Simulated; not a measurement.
# CN (SMILES [C]#N) at 6 levels

Wanted: a comparison of 6 runs (UCAM-B3LYP/6-31G, UHSE06/6-31G, UPBE0/6-31G, RPA@PBE/6-31G, UMP2/3-21G, UBCCD(T)/6-31G) of CN. 

The results are computed with an electronic-structure code.

77 further runs of the same task are left out: 77 set aside as unsound or not needed.

**Experimental background.**

**Q: What is the bond length?**
A: Reference works give 1.1718 Å for the gas-phase molecule in its ²Σ ground state [1, 2]. This is the equilibrium separation, derived from molecular spectroscopy [1].

**Q: Where does the C–N stretch lie?**
A: The compiled harmonic wavenumber of gaseous ¹²C¹⁴N is 2068.705 cm⁻¹ [1], the value to set beside a harmonic calculation. Anharmonicity lowers the observed fundamental by roughly 26 cm⁻¹. A gas-phase fundamental of 2046.16 cm⁻¹, quoted from earlier work [4], lies only 22.5 cm⁻¹ below the harmonic value and so appears about 4 cm⁻¹ too high. In solid argon, infrared spectra place the band at 2044.4 cm⁻¹ [3, 4], and that of ¹³CN at 2002.2 cm⁻¹ [4]. These are fundamentals of the trapped radical, which the matrix may shift slightly from the gas.

**Q: What is known of electronic excitation, ionisation and electron attachment?**
A: Laser-induced fluorescence in acetonitrile or methane/nitrogen plasmas excites the B ²Σ⁺ ← X ²Σ⁺ transition at 387 nm [7]; this is a pump wavelength, not a measured absorption maximum. The compiled first ionisation energy is 14 eV [11], a rounded value. For the electron affinity, reference works give 3.82 eV [5] and 3.862 eV [6]; the second agrees with the accepted value, while the first is older and slightly low.

**Q: How strong is the bond, and what is the enthalpy of formation?**
A: The compiled dissociation energy D₀ is 755.6 kJ/mol [10], roughly 10 kJ/mol above the value now accepted. Compiled enthalpies of formation of the gas are 423 ± 4 kJ/mol [8] and, at 0 K, 456 ± 12 kJ/mol [9]. Both are old values, lying on either side of the roughly 440 kJ/mol now accepted, and the difference between them is far too large to come from temperature. None of these three energies is suited to a fine test.

Sources

[1] a printed reference work, on spectroscopic constants of diatomic molecules
[2] a printed reference work, on bond properties of heteronuclear diatomic molecules
[3] "Cyanides, Isocyanides, and Hydrides of Zn, Cd and Hg from Metal Atom and HCN Reactions: Matrix Infrared Spectra and Electronic Structure Calculations" (2021, doi:10.1002/cphc.202100011)
[4] "(Noble Gas) n ‐NC+ Molecular Ions in Noble Gas Matrices: Matrix Infrared Spectra and Electronic Structure Calculations" (2021, doi:10.1002/chem.202103142)
[5] a printed reference work, on molecular dipole moments, polarizabilities and electron affinities
[6] a printed reference work, on electron affinities and ionization of atoms and molecules
[7] a printed reference work, on laser-induced fluorescence detection of plasma species
[8] a printed reference work, on thermochemical and electrochemical data tables
[9] a printed reference work, on standard thermodynamic properties of substances
[10] a printed reference work, on spatial-energy parameters and molecular dissociation energies
[11] a printed reference work, on molecular orbital description of homonuclear diatomic molecules

This is context; the session makes no direct comparison.

**1. The structure to begin with**

CN: 2 atoms, total charge 0, spin state doublet. As SMILES, `[C]#N`. The N2–C1 distance was set to 2.320 Å, away from the relaxed value.

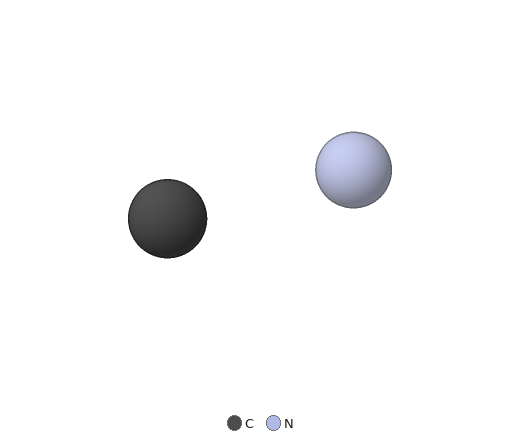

Viewed from a chosen angle; carbon dark grey, nitrogen light blue.

**2. The energy at UCAM-B3LYP/6-31G (run 1)**

Contents of input.yaml:

```yaml
basis:
  gaussian:
    orbitals: 6-31G
crystal:
  periodic: [false, false, false]
  atoms:
    - {symbol: C, position_ang: [1.486837, -0.481212, 0.765619]}
    - {symbol: "N", position_ang: [-0.495600, 0.160400, -0.255200]}
magnetization:
  spin_polarized: true
  initial_magnetization: 1
hamiltonian:
  xc: {name: CAM-B3LYP}
accuracy: high
```

Run with:

```
$ dft run input.yaml --threads 1 --pin off --max-ram 2610MiB --events-out events.jsonl --progress --plain --runs-dir runs
```

Output:

```text
Warning: RAYON_NUM_THREADS=1 ignored (pool sized by the plan → 1); use --threads N
Functional definition: CAM-B3LYP
  name "CAM-B3LYP"
  parameter alpha = 0.19
  parameter beta = 0.46
  parameter omega = 0.33/bohr
  parameter ac = 0.81
  exchange = (1 - alpha - beta)*b88_x + beta*b88_x_sr(omega) + alpha*exact_x + beta*exact_x_lr(omega)
  correlation = (1 - ac)*vwn5_c + ac*lyp_c
421 factors; integrals over basis functions are off by at most 3.6e-9 eV
160 factors; integrals over basis functions are off by at most 1.4e-9 eV
mean field evaluation 1: about -2493.9630 eV, gradient 4.7e1 eV
mean field evaluation 2: about -2302.7789 eV, gradient 1.2e2 eV
mean field evaluation 4: about -2508.3150 eV, gradient 2.7e1 eV
mean field evaluation 8: about -2508.3290 eV, gradient 2.7e1 eV
mean field evaluation 16: about -2514.3078 eV, gradient 1.6e-3 eV
mean field evaluation 32: about -2514.3078 eV, gradient 3.5e-5 eV
mean field -2514.30775825 eV, -92.3991058565 hartree, gradient 9.5e-8 eV, S^2 2.347460; 2 other end points of the search recorded, 0 dependent functions left out
reference -2514.30776864 eV, -92.3991062385 hartree; 7, 6 occupied and 11, 12 virtual orbitals, 421 factors
Total energy: -2514.30776864 eV, -92.3991062385 hartree
```

Run time: 1.3 s. Hardware: 1 thread of Intel Xeon Platinum 8375C at 2.90GHz (Ice Lake), shared host; peak memory 0.11 GiB.

**3. A single-point energy at UHSE06/6-31G (run 2)**

Contents of job.yaml:

```yaml
crystal:
  periodic: [false, false, false]
  atoms:
    - {symbol: C, position_ang: [1.486837, -0.481212, 0.765619]}
    - {symbol: "N", position_ang: [-0.495600, 0.160400, -0.255200]}
basis:
  gaussian:
    orbitals: 6-31G
magnetization:
  spin_polarized: true
  initial_magnetization: 1
hamiltonian:
  xc: {name: HSE06}
accuracy: high
```

Run with:

```
$ dft run job.yaml --threads 1 --pin off --max-ram 2610MiB --events-out events.jsonl --progress --plain --runs-dir runs
```

Output:

```text
Warning: RAYON_NUM_THREADS=1 ignored (pool sized by the plan → 1); use --threads N
Functional definition: HSE06
  name "HSE06"
  parameter a = 0.25
  parameter omega = 0.11/bohr
  exchange = pbe_x - a*pbe_x_sr(omega) + a*exact_x_sr(omega)
  correlation = pbe_c
421 factors; integrals over basis functions are off by at most 3.6e-9 eV
64 factors; integrals over basis functions are off by at most 8.5e-10 eV
mean field evaluation 1: about -2492.8833 eV, gradient 4.7e1 eV
mean field evaluation 2: about -2293.8873 eV, gradient 1.2e2 eV
mean field evaluation 4: about -2478.8192 eV, gradient 7.2e1 eV
mean field evaluation 8: about -2512.2187 eV, gradient 2.0e0 eV
mean field evaluation 16: about -2512.3943 eV, gradient 2.7e-8 eV
mean field evaluation 32: about -2512.3943 eV, gradient 3.5e-7 eV
mean field -2512.39428779 eV, -92.3287871143 hartree, gradient 3.3e-8 eV, S^2 2.298266; 2 other end points of the search recorded, 0 dependent functions left out
reference -2512.39428931 eV, -92.3287871699 hartree; 7, 6 occupied and 11, 12 virtual orbitals, 421 factors
Total energy: -2512.39428931 eV, -92.3287871699 hartree
```

Run time: 1.4 s. Hardware: 1 thread of Intel Xeon Platinum 8375C at 2.90GHz (Ice Lake), shared host; peak memory 0.11 GiB.

Runs 3 to 4 aren't shown in full; the table further down has their settings and results.

**4. The energy at UMP2/3-21G (run 5)**

Contents of molecule.yaml:

```yaml
crystal:
  periodic: [false, false, false]
  atoms:
    - {symbol: C, position_ang: [1.486837, -0.481212, 0.765619]}
    - {symbol: N, position_ang: [-0.495600, 0.160400, -0.255200]}
basis:
  gaussian:
    orbitals: 3-21G.json
magnetization:
  spin_polarized: true
  initial_magnetization: 1
correlation:
  method: mp2
  frozen_orbitals: {C: 1, "N": 1}
accuracy: high
```

The basis set 3-21G is read from a file made from the Basis Set Exchange's data (not shown).

Run with:

```
$ dft run molecule.yaml --threads 1 --pin off --max-ram 2610MiB --events-out events.jsonl --progress --plain --runs-dir runs
```

Output, shortened:

```text
Warning: RAYON_NUM_THREADS=1 ignored (pool sized by the plan → 1); use --threads N
Functional definition: HF
  name "HF"
[...]
382 factors; integrals over basis functions are off by at most 3.7e-9 eV
[...]
mean field -2492.15801325 eV, -91.5851177416 hartree, gradient 1.2e-8 eV, S^2 2.745992; 15 other end points of the search recorded, 0 dependent functions left out
2 core orbitals not correlated: weight in the atoms' cores, before any rotation towards them, 1.000 or more for the frozen orbitals, at most 0.000 for the correlated occupied ones
reference -2492.15801325 eV, -91.5851177416 hartree; 5, 4 occupied and 11, 12 virtual orbitals, 382 factors
second order -1.44118895 eV of doubles, -0.00000000 eV of singles
Total energy: -2493.59920220 eV, -91.6380804585 hartree
```

Run time: 0.38 s. Hardware: 1 thread of Intel Xeon Platinum 8375C at 2.90GHz (Ice Lake), shared host.

**5. The energy at UBCCD(T)/6-31G (run 6)**

Contents of in.yaml:

```yaml
crystal:
  periodic: [false, false, false]
  atoms:
    - {symbol: C, position_ang: [1.486837, -0.481212, 0.765619]}
    - {symbol: "N", position_ang: [-0.495600, 0.160400, -0.255200]}
basis:
  gaussian: {orbitals: 6-31G}
total_charge: 0
magnetization: {spin_polarized: true, initial_magnetization: 1}
correlation: {method: bccd_t, frozen_orbitals: {C: 1, "N": 1}}
accuracy: high
scf: {omitted_lower_state_checks: [cluster_reference, increment]}
```

Run with:

```
$ dft run in.yaml --threads 1 --pin off --max-ram 2610MiB --events-out events.jsonl --progress --plain --runs-dir runs
```

Output:

```text
Warning: RAYON_NUM_THREADS=1 ignored (pool sized by the plan → 1); use --threads N
[... 17 lines left out ...]
2 core orbitals not correlated: weight in the atoms' cores, before any rotation towards them, 1.000 or more for the frozen orbitals, at most 0.000 for the correlated occupied ones
[... 52 lines left out ...]
Total energy: -2507.12267833 eV, -92.1350590399 hartree
Checks for a lower state left out: cluster_reference, increment
```

Wall time 1 s (1 thread of Intel Xeon Platinum 8375C at 2.90GHz (Ice Lake), shared host).

**6. The series**

```csv
run,level,frozen core orbitals,energy (Eh),⟨S²⟩,wall time
1,UCAM-B3LYP/6-31G,–,-92.399106,2.347,1.3 s
2,UHSE06/6-31G,–,-92.328787,2.298,1.4 s
3,UPBE0/6-31G,–,-92.333552,2.305,0.93 s
4,RPA@PBE/6-31G,2,-92.227251,1.992,2.3 s
5,UMP2/3-21G,2,-91.638080,2.746,0.38 s
6,UBCCD(T)/6-31G,2,-92.135059,2.748,1 s
```

**7. Results**

```
                                          quantity         value
                               run 6: total energy  -92.13506 Eh
run 6: correlation energy (2 core orbitals frozen)     -77.1 mEh
                             run 6: (T) correction     -1.33 mEh
          run 6: ⟨S²⟩ of the reference determinant         2.748
```

What this shows: Totals of different functionals can't be ranked against each other. Spin contamination of the reference: run 6 ⟨S²⟩ = 2.75, run 5 ⟨S²⟩ = 2.75, run 1 ⟨S²⟩ = 2.35, run 3 ⟨S²⟩ = 2.30, run 2 ⟨S²⟩ = 2.30, run 4 ⟨S²⟩ = 1.99. Where it is this large, the reference is a mixture of spin states, and values that rest on it are in doubt. All runs together took 7.3 s, the longest 2.3 s.
